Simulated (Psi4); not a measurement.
**SVWN5/def2-TZVP run of C3H4 (allene)**

Aim: the vertical ionisation energy of C3H4 (allene) at SVWN5/def2-TZVP, from 2 runs. 

The results are computed with Psi4 1.11.

2 further runs of the same task are left out: 2 set aside as unsound or not needed.

**What is known from experiment.**

**Q: What is the geometry of the gas-phase molecule?**
A: Electron diffraction combined with infrared data gives equilibrium lengths of 1.3082 ± 0.001 Å for C=C and 1.076 ± 0.003 Å for C–H, with an equilibrium H–C–H angle of 118.2 ± 0.5° [2]. The thermally averaged r_g lengths at room temperature are 1.3129 ± 0.0009 Å and 1.102 ± 0.002 Å [2]. An optimised structure belongs beside the equilibrium set, since vibrational averaging lengthens C–H by 0.026 Å. The zero-point average angle, 118.3 ± 0.3° [2], agrees with the equilibrium one.

**Q: How much energy removes one electron?**
A: A reference work gives an adiabatic ionisation energy of 9.65 eV [4], slightly below the usual value of roughly 9.7 eV.

**Q: What is known of double ionisation?**
A: Electron-pair coincidence spectra of an effusive gas beam, taken with 40.8 and 100 eV photons, place the vertical energy of the first band at about 28.5 eV [3]. With the help of calculations, a substructure at 27.7 eV is assigned to the lowest triplet state of the dication, one at 28.6 eV to the lowest singlet and one at 29.5 eV to the second singlet [3]. Earlier charge-exchange experiments, quoted in the same paper, gave 28.2 ± 0.3 eV for the expected triplet ground state [3]. That agrees with the band as a whole but lies 0.5 eV above the substructure assigned to the triplet.

**Q: Where does triple ionisation begin?**
A: With 100 eV photons, the valence signal rises without structure from a possible onset near 50 eV, uncertain by almost 2 eV [3]. This is a threshold estimate, not a vertical energy.

**Q: Which thermochemical values are available?**
A: Reference works give a formation enthalpy of 191.3 kJ/mol for the ideal gas at 298 K [1] and a gas-phase proton affinity of 186.3 kcal/mol [5]. The latter belongs to an older scale, and later evaluations are about 1 kcal/mol lower.

Sources

[1] a printed reference work, on hydrocarbon photochemistry in outer planet atmospheres
[2] a printed reference work, on gas-phase structures of small organic molecules
[3] "Single photon double and triple ionisation of allene" (2021, arXiv:2108.12671)
[4] a printed reference work, on ionization energies and electron affinities of organic molecules
[5] a printed reference work, on ion-molecule reactions and isomeric ion reactivity

This is context; the session makes no direct comparison.

## (1) The system as given

The species is C3H4 (7 atoms), meant as a singlet with charge 0. As SMILES, `C=C=C`. Geometry: relaxed at PBE0-D4/def2-TZVP.

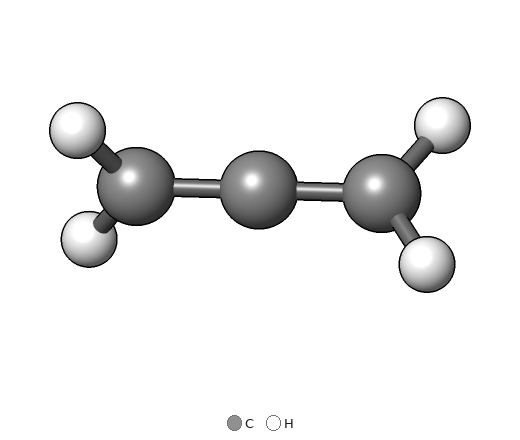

The structure, seen from a chosen angle (carbon grey, hydrogen white).

## (2) Energy and gradient at SVWN5/def2-TZVP

Contents of run.py:

```python
import psi4

psi4.set_memory('1600 MB')
psi4.set_num_threads(1)
psi4.set_output_file('c3h4.out', False)

molecule = psi4.geometry("""
0 1
C     -1.043070     0.330920    -0.700490
C      0.000000     0.000000     0.000000
C      1.043060    -0.330920     0.700500
H     -1.944480    -0.272700    -0.684250
H     -1.042610     1.220370    -1.321810
H      1.814830    -0.972860     0.288850
H      1.172270     0.025170     1.717200
symmetry c1
""")

psi4.set_options({
    'basis': 'def2-TZVP',
    'reference': 'rks',
    'puream': True,
    'e_convergence': 1e-09,
    'd_convergence': 1e-08,
    'scf_type': 'pk',
    'dft_radial_points': 99,
    'dft_spherical_points': 590,
})

E = psi4.gradient('scf', dft_functional={"name": "SVWN5", "x_functionals": {"LDA_X": {}}, "c_functionals": {"LDA_C_VWN": {}}}, molecule=molecule)
print('gradient / Eh bohr^-1')
print(E.np.round(6))
for k, v in sorted(psi4.core.scalar_variables().items()):
    print(f'{k:45s} {v:18.10f}')
```

On the command line:

```
$ python run.py
```

c3h4.out:

```text
[...]
  Running in c1 symmetry.
[...]
  Nuclear repulsion =   59.431134445697893
[...]
  Multiplicity = 1
[...]
  Nalpha       = 11
  Nbeta        = 11
[...]
    Number of basis functions: 117
[...]
   @RKS iter   1:  -115.10667869632239   -1.03175e-01   8.23071e-03 DIIS/ADIIS
[...]
   @RKS iter  11:  -115.59703285620346   -2.60059e-12   7.61732e-10 DIIS
[...]
    Orbital Energies [Eh]
    ---------------------
    Doubly Occupied:
       1A     -9.807227     2A     -9.786528     3A     -9.786513
       4A     -0.718183     5A     -0.638512     6A     -0.470344
       7A     -0.409467     8A     -0.403003     9A     -0.403002
      10A     -0.246387    11A     -0.246386
[...]
  @RKS Final Energy:  -115.59703285620346
   => Energetics <=
    Nuclear Repulsion Energy =             59.4311344456978929
    One-Electron Energy =                -272.9189633246116387
    Two-Electron Energy =                 114.4156902421816682
    DFT Exchange-Correlation Energy =     -16.5248942194713777
    Empirical Dispersion Energy =           0.0000000000000000
    VV10 Nonlocal Energy =                  0.0000000000000000
    Total Energy =                       -115.5970328562034553
[...]
 Multipole Moments:
 ------------------------------------------------------------------------------------
     Multipole            Electronic (a.u.)      Nuclear  (a.u.)        Total (a.u.)
 ------------------------------------------------------------------------------------
 L = 1.  Multiply by 2.5417464519 to convert [e a0] to [Debye]
 Dipole X            :         -0.0000147            0.0000197            0.0000050
 Dipole Y            :          0.0000122           -0.0000169           -0.0000047
 Dipole Z            :          0.0000150           -0.0000197           -0.0000046
 Magnitude           :                                                    0.0000083
[...]
  -Total Gradient:
     Atom            X                  Y                   Z
    ------   -----------------  -----------------  -----------------
       1       -0.005995515431     0.001901770596    -0.004024320595
       2        0.000003988659    -0.000001283090    -0.000001591747
       3        0.005987869593    -0.001899231900     0.004023700175
       4        0.005710740945     0.003671312905     0.000003692380
       5        0.000152971946    -0.005531972454     0.003933634508
       6       -0.004910286816     0.004004411915     0.002431075529
       7       -0.000949768967    -0.002145007892    -0.006366190150
[...]
```

The script printed:

```text
gradient / Eh bohr^-1
[[-5.996e-03  1.902e-03 -4.024e-03]
 [ 4.000e-06 -1.000e-06 -2.000e-06]
 [ 5.988e-03 -1.899e-03  4.024e-03]
 [ 5.711e-03  3.671e-03  4.000e-06]
 [ 1.530e-04 -5.532e-03  3.934e-03]
 [-4.910e-03  4.004e-03  2.431e-03]
 [-9.500e-04 -2.145e-03 -6.366e-03]]
CURRENT ENERGY                                   -115.5970328562
CURRENT REFERENCE ENERGY                         -115.5970328562
DD SOLVATION ENERGY                                 0.0000000000
DFT FUNCTIONAL TOTAL ENERGY                      -115.5970328562
DFT TOTAL ENERGY                                 -115.5970328562
DFT VV10 ENERGY                                     0.0000000000
DFT XC ENERGY                                     -16.5248942195
GRID ELECTRONS ALPHA                               10.9999999601
GRID ELECTRONS BETA                                10.9999999601
GRID ELECTRONS TOTAL                               21.9999999202
NUCLEAR REPULSION ENERGY                           59.4311344457
ONE-ELECTRON ENERGY                              -272.9189633246
PCM POLARIZATION ENERGY                             0.0000000000
PE ENERGY                                           0.0000000000
SCF ITERATION ENERGY                             -115.5970328562
SCF ITERATIONS                                     11.0000000000
SCF TOTAL ENERGY                                 -115.5970328562
TWO-ELECTRON ENERGY                               114.4156902422
XC GRID RADIAL POINTS                              99.0000000000
XC GRID SPHERICAL POINTS                          590.0000000000
XC GRID TOTAL POINTS                           390976.0000000000
```

Wall time 31 s (1 thread of AMD EPYC 7R43 (Zen 3), shared host); peak memory 0.68 GiB.

## (3) The doublet cation: the energy at USVWN5/def2-TZVP

Contents of input.in:

```
memory 1.6 GB

molecule {
  1 2
  C     -1.043070     0.330920    -0.700490
  C      0.000000     0.000000     0.000000
  C      1.043060    -0.330920     0.700500
  H     -1.944480    -0.272700    -0.684250
  H     -1.042610     1.220370    -1.321810
  H      1.814830    -0.972860     0.288850
  H      1.172270     0.025170     1.717200
  units angstrom
  symmetry c1
  no_reorient
  no_com
}

set basis def2-TZVP
set reference uks
set puream true
set e_convergence 1e-09
set d_convergence 1e-08
set scf_type pk
set dft_radial_points 99
set dft_spherical_points 590
set maxiter 100

energy_value, wavefunction = energy('scf', dft_functional={"name": "SVWN5", "x_functionals": {"LDA_X": {}}, "c_functionals": {"LDA_C_VWN": {}}}, return_wfn=True)
```

On the command line:

```
$ psi4 -i input.in -o input.out -n 1
```

input.out:

```text
[...]
  Running in c1 symmetry.
[...]
  Nuclear repulsion =   59.431134445697886
[...]
  Multiplicity = 2
[...]
  Nalpha       = 11
  Nbeta        = 10
[...]
    Number of basis functions: 117
[...]
   @UKS iter   1:  -114.95984253134493    4.36614e-02   6.20187e-03 ADIIS/DIIS
[...]
   @UKS iter  21:  -115.22018641148459   -1.46514e-11   3.51144e-09 DIIS
[...]
   @S^2 Observed:                7.519372915E-01
[...]
    Orbital Energies [Eh]
    ---------------------
    Alpha Occupied:
       1A    -10.119533     2A    -10.082818     3A    -10.082792
       4A     -1.016499     5A     -0.928996     6A     -0.743149
       7A     -0.689518     8A     -0.677201     9A     -0.676174
      10A     -0.537143    11A     -0.528133
    Alpha Virtual:
      12A     -0.311375    13A     -0.306356    14A     -0.167415
      15A     -0.135706    16A     -0.088629    17A     -0.087907
      18A     -0.072935    19A     -0.037425    20A     -0.033230
      21A     -0.019761    22A     -0.018139    23A     -0.004772
      24A      0.042477    25A      0.092024    26A      0.094237
[...]
  @UKS Final Energy:  -115.22018641148459
   => Energetics <=
    Nuclear Repulsion Energy =             59.4311344456978858
    One-Electron Energy =                -266.6888256620315474
    Two-Electron Energy =                 108.2551151951545876
    DFT Exchange-Correlation Energy =     -16.2176103903055271
    Empirical Dispersion Energy =           0.0000000000000000
    VV10 Nonlocal Energy =                  0.0000000000000000
    Total Energy =                       -115.2201864114845904
[...]
 Multipole Moments:
 ------------------------------------------------------------------------------------
     Multipole            Electronic (a.u.)      Nuclear  (a.u.)        Total (a.u.)
 ------------------------------------------------------------------------------------
 L = 1.  Multiply by 2.5417464519 to convert [e a0] to [Debye]
 Dipole X            :          0.0000936           -0.0000945           -0.0000009
 Dipole Y            :          0.0000329           -0.0000378           -0.0000049
 Dipole Z            :         -0.0000984            0.0000945           -0.0000039
 Magnitude           :                                                    0.0000064
[...]
```

Run time: 50 s. Hardware: 1 thread of AMD EPYC 7R43 (Zen 3), shared host; peak memory 0.68 GiB.

## (4) What came out

Level: SVWN5/def2-TZVP.

| quantity | value |
| --- | --- |
| singlet C3H4: total energy | -115.59703 Eh |
| singlet C3H4: dipole moment | 0.00 D |
| singlet C3H4: HOMO energy | -6.70 eV |
| singlet C3H4: LUMO energy | -0.90 eV |
| singlet C3H4: HOMO–LUMO gap | 5.81 eV |
| singlet C3H4: largest force on an atom | 0.384 eV/Å |
| doublet cation: total energy | -115.22019 Eh |
| doublet cation: HOMO energy (highest over α and β) | -13.96 eV |
| doublet cation: LUMO energy (lowest over α and β) | -13.86 eV |
| doublet cation: ⟨S²⟩ | 0.752 |
| vertical ionisation energy (to the doublet cation) | 10.255 eV |

What this shows: The vertical ionisation energy comes to 10.25 eV (989 kJ/mol). The largest force (singlet C3H4) is 0.38 eV/Å: the shape isn't a stationary point for this species at this level. −ε(HOMO) before ionisation, 6.70 eV, is 3.55 eV below this ionisation energy.
